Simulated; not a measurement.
**HO (doublet): PBE, r2SCAN, PBE0, B3LYP, r2SCAN0, wB97M-V, B2PLYP, RPA-PBE over vertical spin and charge gaps, cc-pVDZ, part 1 of 3**

How well do these functionals follow the top wave-function level for HO (doublet) over vertical spin and charge gaps?

Method: cc-pVDZ, all electrons in the functionals, frozen cores in the correlation of double hybrids and RPA; program: unnamed code, Gaussian basis.

Plan: PBE, r2SCAN, PBE0, B3LYP, r2SCAN0, wB97M-V, B2PLYP, RPA-PBE, at charge 0, doublet; charge 0, quartet; charge 1, singlet; charge 1, triplet (not every functional at every point).

12 further runs of the same task are left out: 4 that didn't finish, 8 set aside as unsound or not needed. Runs told in other sessions of the task aren't counted.

**The experiment to reproduce.**

The best established values for the free radical concern the A ²Σ⁺–X ²Π transition. Comb-referenced laser-induced fluorescence on a cold molecular beam puts the v = 0 origin of A at 971954529.2 MHz for ¹⁶OH and at 973940524.8 MHz for ¹⁶OD, the latter with errors of 0.021 and 0.062 MHz [1]. These are origins of an effective Hamiltonian written in N². The stretch is softer in A than in X, so zero-point energy lowers the origin by roughly 280 cm⁻¹ in OH and 200 cm⁻¹ in OD relative to the difference between the potential minima.

For OD, a fit to earlier term values gives 32528.873 cm⁻¹, counted from the lowest X level [2]. This is about 42 cm⁻¹ above the beam value because the zero of energy differs.

The rotational constants of A (v = 0) are 508601.5809 ± 0.0053 MHz for OH and 271124.841 ± 0.013 MHz for OD [1]. For X (v = 0), a global fit from earlier work gives 555661.4693 and 296158.6891 MHz [1], while another set based on earlier data has 18.5504 and 9.8831 cm⁻¹ [2]. The two OH values differ by about 0.016 cm⁻¹, probably through the form of the Hamiltonian. The spin-orbit constant of X in OH, also from earlier data, is −139.0746 cm⁻¹ [2].

Hyperfine constants of A (v = 0) come from fits that join the beam lines to earlier splittings. For the proton, b_F is 772.077 ± 0.026 MHz and c is 161.732 ± 0.068 MHz; for the deuteron they are 118.468 ± 0.020 and 24.863 ± 0.056 MHz, with eQq₀ = 0.277 ± 0.026 MHz [1]. The ratios of H to D, near 6.5, are those expected from the nuclear moments.

The D ²Σ⁻ state was measured by vacuum-ultraviolet Fourier-transform absorption in discharges through water vapour and helium. Counted from the lowest X level, its v = 0 and v = 1 origins are 81798.3457 ± 0.0084 and 84361.745 ± 0.033 cm⁻¹ in OH, and 81904.8700 ± 0.0092 and 83813.5024 ± 0.0059 cm⁻¹ in OD [2]. The vibrational intervals are thus 2563.40 and 1908.63 cm⁻¹. In OD, B is 8.22893 ± 0.00045 cm⁻¹ for v = 0 and 8.0568 ± 0.0059 cm⁻¹ for v = 1 [2].

Matrix values are less direct. The OH stretch lies at 3548.5 cm⁻¹ in irradiated, carbon-doped solid argon at 10 K [4]. A harmonic frequency for the free radical should be roughly 190 cm⁻¹ higher, mostly through anharmonicity, with some 20 cm⁻¹ due to the matrix. In solid neon at 7 K, OH from photolysed trace water shows sharp lines at 308 and 283 nm [3], which match the 0–0 and 1–0 bands of A–X.

The most doubtful value for structural comparison is B = 15.201 ± 0.014 cm⁻¹ for D (v = 0) in OH, a locally perturbed level fitted with higher-order terms [2]. It is about two per cent below what mass scaling from OD gives.

Sources

[1] "Precision spectra of $A\, ^2\Sigma^+,v'=0 \leftarrow X\, ^2\Pi_{3/2},v''=0,J''=3/2$ transitions in $^{16}$OH and $^{16}$OD" (2018, arXiv:1805.10194)
[2] "High-resolution one-photon absorption spectroscopy of the $D\,{}^2\Sigma^- \leftarrow X\,{}^2\Pi$ system of radical OH and OD" (2017, arXiv:1709.02509)
[3] "Can neutral and ionized PAHs be carriers of the UV extinction bump and the diffuse interstellar bands?" (2011, arXiv:1108.2972)
[4] "Laboratory experiments on the low temperature formation of carbonaceous grains in the ISM" (2017, arXiv:1710.08445)

The values used for the comparison:

From a printed reference work, monograph, for the gas of HO: ionisation energy 13 eV (vertical).

The results are compared with them further down.

**1. The geometry**

The geometry is a PBE0/def2-TZVP stationary point (not a proven minimum).

2 atoms, charge 0, spin multiplicity 2.

Atoms are counted from 1 here; the program's logs count them from 0.

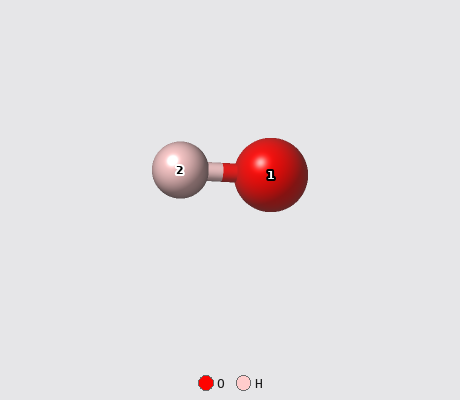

The structure; oxygen red, hydrogen pink; atoms are numbered from 1 in the order of the file.

No dispersion term is added; wB97M-V holds VV10 nonlocal correlation. B3LYP takes the VWN-RPA correlation.

The geometry shown and the zero of energy belong to the point charge 0, doublet. The yardstick, FCI, and other wave-function levels (R restricted, U unrestricted, valence and pair active spaces) come from earlier runs.

**2. PBE, charge 0, doublet**

in.yaml

```yaml
crystal:
  periodic: [false, false, false]
  atoms:
    - {symbol: O, position_ang: [0.000000, 0.000000, 0.000000]}
    - {symbol: H, position_ang: [0.000000, 0.000000, 0.973108]}
basis:
  gaussian: {orbitals: cc-pVDZ}
magnetization: {spin_polarized: true, initial_magnetization: 1}
hamiltonian: {xc: {name: PBE}}
output: {orbitals: {seedname: orbitals}}
```

Started as:

```bash
$ dft run in.yaml --threads 1 --pin off --events-out ev --progress --plain --max-ram 2393MiB
```

The log of the run, shortened:

```text
Functional definition: PBE
  name "PBE"
  cite "Perdew, Burke & Ernzerhof, Phys. Rev. Lett. 77, 3865 (1996) doi:10.1103/PhysRevLett.77.3865"
  parent pbe
[...]
193 factors; their error is unknown
[...]
mean field -2058.40585356 eV, -75.6450198806 hartree, gradient 2.4e-6 eV, S^2 0.751487; 2 other end points of the search recorded, 0 dependent functions left out
reference -2058.40586558 eV, -75.6450203226 hartree; 5, 4 occupied and 14, 15 virtual orbitals, 193 factors
Total energy: -2058.40586558 eV, -75.6450203226 hartree
```

Run time: 0.24 s. Hardware: 1 thread of AMD EPYC 7B13, shared host.

From the report: ⟨S²⟩ of the determinant 0.751 (pure doublet: 0.75).

**3. PBE, charge 0, quartet**

in.yaml, as its differences from that of step 2:

```diff
@@ -7,3 +7,3 @@
   gaussian: {orbitals: cc-pVDZ}
-magnetization: {spin_polarized: true, initial_magnetization: 1}
+magnetization: {spin_polarized: true, initial_magnetization: 3}
 hamiltonian: {xc: {name: PBE}}
```

The command is unchanged.

The log of the run, shortened:

```text
Functional definition: PBE
  name "PBE"
  cite "Perdew, Burke & Ernzerhof, Phys. Rev. Lett. 77, 3865 (1996) doi:10.1103/PhysRevLett.77.3865"
  parent pbe
[...]
193 factors; their error is unknown
[...]
mean field -2050.46411136 eV, -75.3531662379 hartree, gradient 2.0e-5 eV, S^2 3.751729; 0 other end points of the search recorded, 0 dependent functions left out
reference -2050.46413072 eV, -75.3531669493 hartree; 6, 3 occupied and 13, 16 virtual orbitals, 193 factors
Total energy: -2050.46413072 eV, -75.3531669493 hartree
```

Wall time 0.21 s (1 thread of AMD EPYC 7B13, shared host).

From the report: ⟨S²⟩ of the determinant 3.752 (pure quartet: 3.75).

From charge 0, doublet: +766.3 kJ/mol.

**4. PBE, charge 1, singlet**

in.yaml, as its differences from that of step 3:

```diff
@@ -7,3 +7,4 @@
   gaussian: {orbitals: cc-pVDZ}
-magnetization: {spin_polarized: true, initial_magnetization: 3}
+total_charge: 1
+magnetization: {spin_polarized: true, initial_magnetization: 0}
 hamiltonian: {xc: {name: PBE}}
```

Same command.

The log of the run, shortened:

```text
Functional definition: PBE
  name "PBE"
  cite "Perdew, Burke & Ernzerhof, Phys. Rev. Lett. 77, 3865 (1996) doi:10.1103/PhysRevLett.77.3865"
  parent pbe
[...]
193 factors; their error is unknown
[...]
mean field -2044.73379755 eV, -75.1425810895 hartree, gradient 3.3e-5 eV, S^2 1.001811; 5 other end points of the search recorded, 0 dependent functions left out
reference -2044.73380748 eV, -75.1425814546 hartree; 4, 4 occupied and 15, 15 virtual orbitals, 193 factors
Total energy: -2044.73380748 eV, -75.1425814546 hartree
```

Run time: 0.6 s. Hardware: 1 thread of AMD EPYC 7B13, shared host.

From the report: ⟨S²⟩ of the determinant 1.002 (pure singlet: 0.00). The determinant of PBE (⟨S²⟩ 1.00) is far from a pure spin state, so its energy mixes those of several spin states; that is harmless only where they are near-degenerate.

From charge 0, doublet: +1319.2 kJ/mol.

**5. PBE, charge 1, triplet**

in.yaml, as its differences from that of step 4:

```diff
@@ -8,3 +8,3 @@
 total_charge: 1
-magnetization: {spin_polarized: true, initial_magnetization: 0}
+magnetization: {spin_polarized: true, initial_magnetization: 2}
 hamiltonian: {xc: {name: PBE}}
```

The command is unchanged.

The log of the run, shortened:

```text
Functional definition: PBE
  name "PBE"
  cite "Perdew, Burke & Ernzerhof, Phys. Rev. Lett. 77, 3865 (1996) doi:10.1103/PhysRevLett.77.3865"
  parent pbe
[...]
193 factors; their error is unknown
[...]
mean field -2045.54460117 eV, -75.1723775732 hartree, gradient 5.6e-5 eV, S^2 2.003507; 0 other end points of the search recorded, 0 dependent functions left out
reference -2045.54461136 eV, -75.1723779475 hartree; 5, 3 occupied and 14, 16 virtual orbitals, 193 factors
Total energy: -2045.54461136 eV, -75.1723779475 hartree
```

Run time: 0.21 s. Hardware: 1 thread of AMD EPYC 7B13, shared host.

From the report: ⟨S²⟩ of the determinant 2.004 (pure triplet: 2.00).

From charge 0, doublet: +1240.9 kJ/mol.

**6. r2SCAN, charge 0, doublet**

in.yaml

```yaml
crystal:
  periodic: [false, false, false]
  atoms:
    - {symbol: O, position_ang: [0.000000, 0.000000, 0.000000]}
    - {symbol: H, position_ang: [0.000000, 0.000000, 0.973108]}
basis:
  gaussian: {orbitals: cc-pVDZ}
magnetization: {spin_polarized: true, initial_magnetization: 1}
hamiltonian: {xc: {name: r2SCAN}}
output: {forces: true}
```

Same command.

The log of the run, shortened:

```text
Functional definition: r2SCAN
  name "r2SCAN"
  cite "Furness, Kaplan, Ning, Perdew & Sun, J. Phys. Chem. Lett. 11, 8208 (2020) doi:10.1021/acs.jpclett.0c02405"
  cite "Furness, Kaplan, Ning, Perdew & Sun, J. Phys. Chem. Lett. 11, 9248 (2020) doi:10.1021/acs.jpclett.0c03077"
  parent r2scan
[...]
193 factors; their error is unknown
[...]
mean field -2059.78903113 eV, -75.6958507188 hartree, gradient 1.0e-5 eV, S^2 0.752525; 0 other end points of the search recorded, 0 dependent functions left out
[...]
reference -2059.78903463 eV, -75.6958508476 hartree; 5, 4 occupied and 14, 15 virtual orbitals, 193 factors
Total energy: -2059.78903463 eV, -75.6958508476 hartree
Atom 0 at     0.000000     0.000000     0.000000 Å, force    -0.000000     0.000000    -0.396226 eV/Å
Atom 1 at     0.000000     0.000000     0.973108 Å, force    -0.000000     0.000000     0.396226 eV/Å
Dipole moment:    -0.000000     0.000000     0.351159 e Å
```

It took 0.48 s on 1 thread of AMD EPYC 7B13, shared host.

From the report: ⟨S²⟩ of the determinant 0.753 (pure doublet: 0.75).

**7. r2SCAN, charge 0, quartet**

in.yaml, as its differences from that of step 6:

```diff
@@ -7,4 +7,3 @@
   gaussian: {orbitals: cc-pVDZ}
-magnetization: {spin_polarized: true, initial_magnetization: 1}
+magnetization: {spin_polarized: true, initial_magnetization: 3}
 hamiltonian: {xc: {name: r2SCAN}}
-output: {forces: true}
```

Same command.

The log of the run, shortened:

```text
Functional definition: r2SCAN
  name "r2SCAN"
  cite "Furness, Kaplan, Ning, Perdew & Sun, J. Phys. Chem. Lett. 11, 8208 (2020) doi:10.1021/acs.jpclett.0c02405"
  cite "Furness, Kaplan, Ning, Perdew & Sun, J. Phys. Chem. Lett. 11, 9248 (2020) doi:10.1021/acs.jpclett.0c03077"
  parent r2scan
[...]
193 factors; their error is unknown
[...]
mean field -2051.86016910 eV, -75.4044704136 hartree, gradient 8.2e-5 eV, S^2 3.753563; 0 other end points of the search recorded, 0 dependent functions left out
reference -2051.86017507 eV, -75.4044706330 hartree; 6, 3 occupied and 13, 16 virtual orbitals, 193 factors
Total energy: -2051.86017507 eV, -75.4044706330 hartree
```

Wall time 0.48 s (1 thread of AMD EPYC 7B13, shared host).

From the report: ⟨S²⟩ of the determinant 3.754 (pure quartet: 3.75).

From charge 0, doublet: +765.0 kJ/mol.

**8. r2SCAN, charge 1, singlet**

in.yaml, as its differences from that of step 7:

```diff
@@ -7,3 +7,4 @@
   gaussian: {orbitals: cc-pVDZ}
-magnetization: {spin_polarized: true, initial_magnetization: 3}
+total_charge: 1
+magnetization: {spin_polarized: true, initial_magnetization: 0}
 hamiltonian: {xc: {name: r2SCAN}}
```

The command is unchanged.

The log of the run, shortened:

```text
Functional definition: r2SCAN
  name "r2SCAN"
  cite "Furness, Kaplan, Ning, Perdew & Sun, J. Phys. Chem. Lett. 11, 8208 (2020) doi:10.1021/acs.jpclett.0c02405"
  cite "Furness, Kaplan, Ning, Perdew & Sun, J. Phys. Chem. Lett. 11, 9248 (2020) doi:10.1021/acs.jpclett.0c03077"
  parent r2scan
[...]
193 factors; their error is unknown
[...]
mean field -2046.18053303 eV, -75.1957476377 hartree, gradient 6.0e-6 eV, S^2 1.003430; 4 other end points of the search recorded, 0 dependent functions left out
reference -2046.18053518 eV, -75.1957477170 hartree; 4, 4 occupied and 15, 15 virtual orbitals, 193 factors
Total energy: -2046.18053518 eV, -75.1957477170 hartree
```

It took 1.1 s on 1 thread of AMD EPYC 7B13, shared host.

From the report: ⟨S²⟩ of the determinant 1.003 (pure singlet: 0.00). The determinant of r2SCAN (⟨S²⟩ 1.00) is far from a pure spin state, so its energy mixes those of several spin states; that is harmless only where they are near-degenerate.

From charge 0, doublet: +1313.0 kJ/mol.

**9. r2SCAN, charge 1, triplet**

in.yaml, as its differences from that of step 8:

```diff
@@ -8,3 +8,4 @@
 total_charge: 1
-magnetization: {spin_polarized: true, initial_magnetization: 0}
+magnetization: {spin_polarized: true, initial_magnetization: 2}
 hamiltonian: {xc: {name: r2SCAN}}
+output: {forces: true}
```

Launched as before.

The log of the run, shortened:

```text
Functional definition: r2SCAN
  name "r2SCAN"
  cite "Furness, Kaplan, Ning, Perdew & Sun, J. Phys. Chem. Lett. 11, 8208 (2020) doi:10.1021/acs.jpclett.0c02405"
  cite "Furness, Kaplan, Ning, Perdew & Sun, J. Phys. Chem. Lett. 11, 9248 (2020) doi:10.1021/acs.jpclett.0c03077"
  parent r2scan
[...]
193 factors; their error is unknown
[...]
mean field -2046.95090162 eV, -75.2240581615 hartree, gradient 1.0e-5 eV, S^2 2.006126; 0 other end points of the search recorded, 0 dependent functions left out
[...]
reference -2046.95090390 eV, -75.2240582451 hartree; 5, 3 occupied and 14, 16 virtual orbitals, 193 factors
Total energy: -2046.95090390 eV, -75.2240582451 hartree
Atom 0 at     0.000000     0.000000     0.000000 Å, force    -0.000000     0.000000    -2.925510 eV/Å
Atom 1 at     0.000000     0.000000     0.973108 Å, force    -0.000000     0.000000     2.925510 eV/Å
Dipole moment:    -0.000000     0.000000     0.395647 e Å
```

Wall time 0.54 s (1 thread of AMD EPYC 7B13, shared host).

From the report: ⟨S²⟩ of the determinant 2.006 (pure triplet: 2.00).

From charge 0, doublet: +1238.7 kJ/mol.

**10. PBE0, charge 0, doublet**

in.yaml

```yaml
crystal:
  periodic: [false, false, false]
  atoms:
    - {symbol: O, position_ang: [0.000000, 0.000000, 0.000000]}
    - {symbol: H, position_ang: [0.000000, 0.000000, 0.973108]}
basis:
  gaussian: {orbitals: cc-pVDZ}
magnetization: {spin_polarized: true, initial_magnetization: 1}
hamiltonian: {xc: {name: PBE0}}
output: {forces: true, orbitals: {seedname: orbitals}}
```

The command is unchanged.

The log of the run, shortened:

```text
Functional definition: PBE0
  name "PBE0"
  cite "Adamo & Barone, J. Chem. Phys. 110, 6158 (1999) doi:10.1063/1.478522"
  cite "Perdew, Burke & Ernzerhof, Phys. Rev. Lett. 77, 3865 (1996) doi:10.1103/PhysRevLett.77.3865"
  parent pbe
[...]
175 factors; integrals over basis functions are off by at most 1.1e-3 eV
[...]
mean field -2058.61561705 eV, -75.6527285469 hartree, gradient 1.9e-5 eV, S^2 0.751910; 0 other end points of the search recorded, 0 dependent functions left out
[...]
reference -2058.61562628 eV, -75.6527288860 hartree; 5, 4 occupied and 14, 15 virtual orbitals, 175 factors
Total energy: -2058.61562628 eV, -75.6527288860 hartree
Atom 0 at     0.000000     0.000000     0.000000 Å, force    -0.000000     0.000000    -0.292418 eV/Å
Atom 1 at     0.000000     0.000000     0.973108 Å, force    -0.000000    -0.000000     0.292418 eV/Å
Dipole moment:    -0.000000     0.000000     0.351489 e Å
```

It took 0.21 s on 1 thread of AMD EPYC 7B13, shared host.

From the report: ⟨S²⟩ of the determinant 0.752 (pure doublet: 0.75).

The fields below are evaluated on a grid from the run's orbitals.

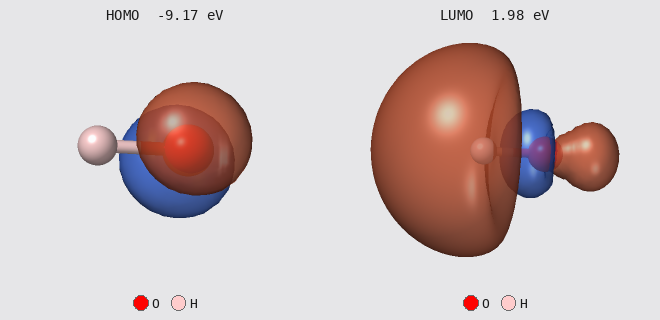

PBE0/cc-pVDZ orbitals (alpha spin) near the gap, drawn at the value that encloses 70 % of each; the two colours are the two signs.

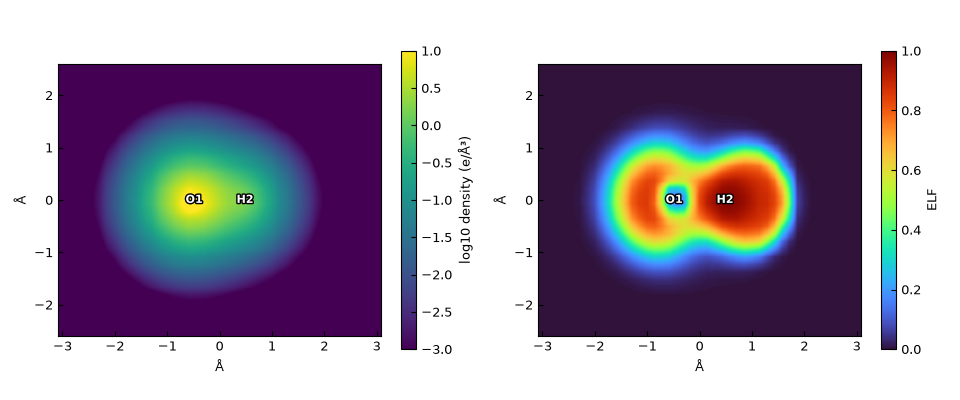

Density (left) and ELF (right) in a plane through or near 2 of the atoms.

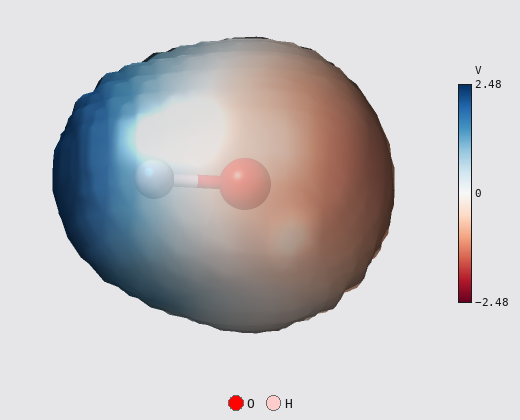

Electrostatic potential on the surface of density 0.002 e/bohr³; red is low, blue high. It runs from -1.28 V near O1 to 2.48 V near H2.

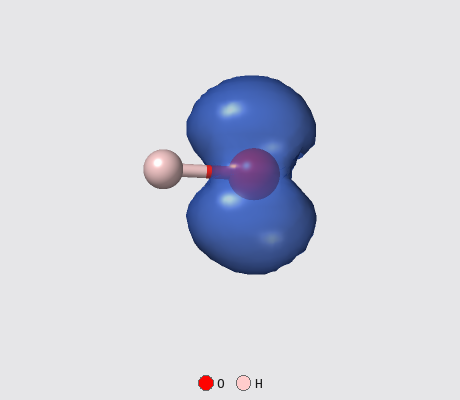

Spin density at ±0.09 e/Å³ (alpha excess blue, beta excess red).

**11. PBE0, charge 0, quartet**

in.yaml

```yaml
crystal:
  periodic: [false, false, false]
  atoms:
    - {symbol: O, position_ang: [0.000000, 0.000000, 0.000000]}
    - {symbol: H, position_ang: [0.000000, 0.000000, 0.973108]}
basis:
  gaussian: {orbitals: cc-pVDZ}
magnetization: {spin_polarized: true, initial_magnetization: 3}
hamiltonian: {xc: {name: PBE0}}
output: {orbitals: {seedname: orbitals}}
```

Launched as before.

The log of the run, shortened:

```text
Functional definition: PBE0
  name "PBE0"
  cite "Adamo & Barone, J. Chem. Phys. 110, 6158 (1999) doi:10.1063/1.478522"
  cite "Perdew, Burke & Ernzerhof, Phys. Rev. Lett. 77, 3865 (1996) doi:10.1103/PhysRevLett.77.3865"
  parent pbe
[...]
175 factors; integrals over basis functions are off by at most 1.1e-3 eV
[...]
mean field -2050.77400584 eV, -75.3645546501 hartree, gradient 3.3e-5 eV, S^2 3.752562; 0 other end points of the search recorded, 0 dependent functions left out
reference -2050.77402034 eV, -75.3645551830 hartree; 6, 3 occupied and 13, 16 virtual orbitals, 175 factors
Total energy: -2050.77402034 eV, -75.3645551830 hartree
```

Wall time 0.21 s (1 thread of AMD EPYC 7B13, shared host).

From the report: ⟨S²⟩ of the determinant 3.753 (pure quartet: 3.75).

From charge 0, doublet: +756.6 kJ/mol.

**12. PBE0, charge 1, singlet**

in.yaml, as its differences from that of step 11:

```diff
@@ -7,3 +7,4 @@
   gaussian: {orbitals: cc-pVDZ}
-magnetization: {spin_polarized: true, initial_magnetization: 3}
+total_charge: 1
+magnetization: {spin_polarized: true, initial_magnetization: 0}
 hamiltonian: {xc: {name: PBE0}}
```

The command is unchanged.

The log of the run, shortened:

```text
Functional definition: PBE0
  name "PBE0"
  cite "Adamo & Barone, J. Chem. Phys. 110, 6158 (1999) doi:10.1063/1.478522"
  cite "Perdew, Burke & Ernzerhof, Phys. Rev. Lett. 77, 3865 (1996) doi:10.1103/PhysRevLett.77.3865"
  parent pbe
[...]
173 factors; integrals over basis functions are off by at most 1.2e-3 eV
[...]
mean field -2044.99158920 eV, -75.1520547581 hartree, gradient 2.9e-6 eV, S^2 1.002426; 4 other end points of the search recorded, 0 dependent functions left out
reference -2044.99159661 eV, -75.1520550305 hartree; 4, 4 occupied and 15, 15 virtual orbitals, 173 factors
Total energy: -2044.99159661 eV, -75.1520550305 hartree
```

Wall time 0.42 s (1 thread of AMD EPYC 7B13, shared host).

From the report: ⟨S²⟩ of the determinant 1.002 (pure singlet: 0.00). The determinant of PBE0 (⟨S²⟩ 1.00) is far from a pure spin state, so its energy mixes those of several spin states; that is harmless only where they are near-degenerate.

From charge 0, doublet: +1314.5 kJ/mol.

**13. PBE0, charge 1, triplet**

in.yaml, as its differences from that of step 12:

```diff
@@ -8,4 +8,4 @@
 total_charge: 1
-magnetization: {spin_polarized: true, initial_magnetization: 0}
+magnetization: {spin_polarized: true, initial_magnetization: 2}
 hamiltonian: {xc: {name: PBE0}}
-output: {orbitals: {seedname: orbitals}}
+output: {forces: true, orbitals: {seedname: orbitals}}
```

Same command.

The log of the run, shortened:

```text
Functional definition: PBE0
  name "PBE0"
  cite "Adamo & Barone, J. Chem. Phys. 110, 6158 (1999) doi:10.1063/1.478522"
  cite "Perdew, Burke & Ernzerhof, Phys. Rev. Lett. 77, 3865 (1996) doi:10.1103/PhysRevLett.77.3865"
  parent pbe
[...]
175 factors; integrals over basis functions are off by at most 1.1e-3 eV
[...]
mean field -2045.85057430 eV, -75.1836218781 hartree, gradient 5.5e-5 eV, S^2 2.004502; 0 other end points of the search recorded, 0 dependent functions left out
[...]
reference -2045.85058189 eV, -75.1836221570 hartree; 5, 3 occupied and 14, 16 virtual orbitals, 175 factors
Total energy: -2045.85058189 eV, -75.1836221570 hartree
Atom 0 at     0.000000     0.000000     0.000000 Å, force    -0.000000     0.000000    -2.849275 eV/Å
Atom 1 at     0.000000     0.000000     0.973108 Å, force     0.000000    -0.000000     2.849275 eV/Å
Dipole moment:    -0.000000     0.000000     0.396675 e Å
```

Wall time 0.24 s (1 thread of AMD EPYC 7B13, shared host).

From the report: ⟨S²⟩ of the determinant 2.005 (pure triplet: 2.00).

From charge 0, doublet: +1231.6 kJ/mol.

**14. B3LYP, charge 0, doublet**

in.yaml

```yaml
crystal:
  periodic: [false, false, false]
  atoms:
    - {symbol: O, position_ang: [0.000000, 0.000000, 0.000000]}
    - {symbol: H, position_ang: [0.000000, 0.000000, 0.973108]}
basis:
  gaussian: {orbitals: cc-pVDZ}
magnetization: {spin_polarized: true, initial_magnetization: 1}
hamiltonian: {xc: {name: B3LYP}}
```

Launched as before.

The log of the run, shortened:

```text
Functional definition: B3LYP
  name "B3LYP"
  cite "Stephens, Devlin, Chabalowski & Frisch, J. Phys. Chem. 98, 11623 (1994) doi:10.1021/j100096a001"
  cite "Becke, Phys. Rev. A 38, 3098 (1988) doi:10.1103/PhysRevA.38.3098"
  cite "Lee, Yang & Parr, Phys. Rev. B 37, 785 (1988) doi:10.1103/PhysRevB.37.785"
  cite "Vosko, Wilk & Nusair, Can. J. Phys. 58, 1200 (1980) doi:10.1139/p80-159"
[...]
175 factors; integrals over basis functions are off by at most 1.1e-3 eV
[...]
mean field -2060.77262293 eV, -75.7319970507 hartree, gradient 7.5e-5 eV, S^2 0.751732; 0 other end points of the search recorded, 0 dependent functions left out
reference -2060.77271698 eV, -75.7320005069 hartree; 5, 4 occupied and 14, 15 virtual orbitals, 175 factors
Total energy: -2060.77271698 eV, -75.7320005069 hartree
```

Run time: 0.21 s. Hardware: 1 thread of AMD EPYC 7B13, shared host.

From the report: ⟨S²⟩ of the determinant 0.752 (pure doublet: 0.75).

(Continued in part 2 of 3.)
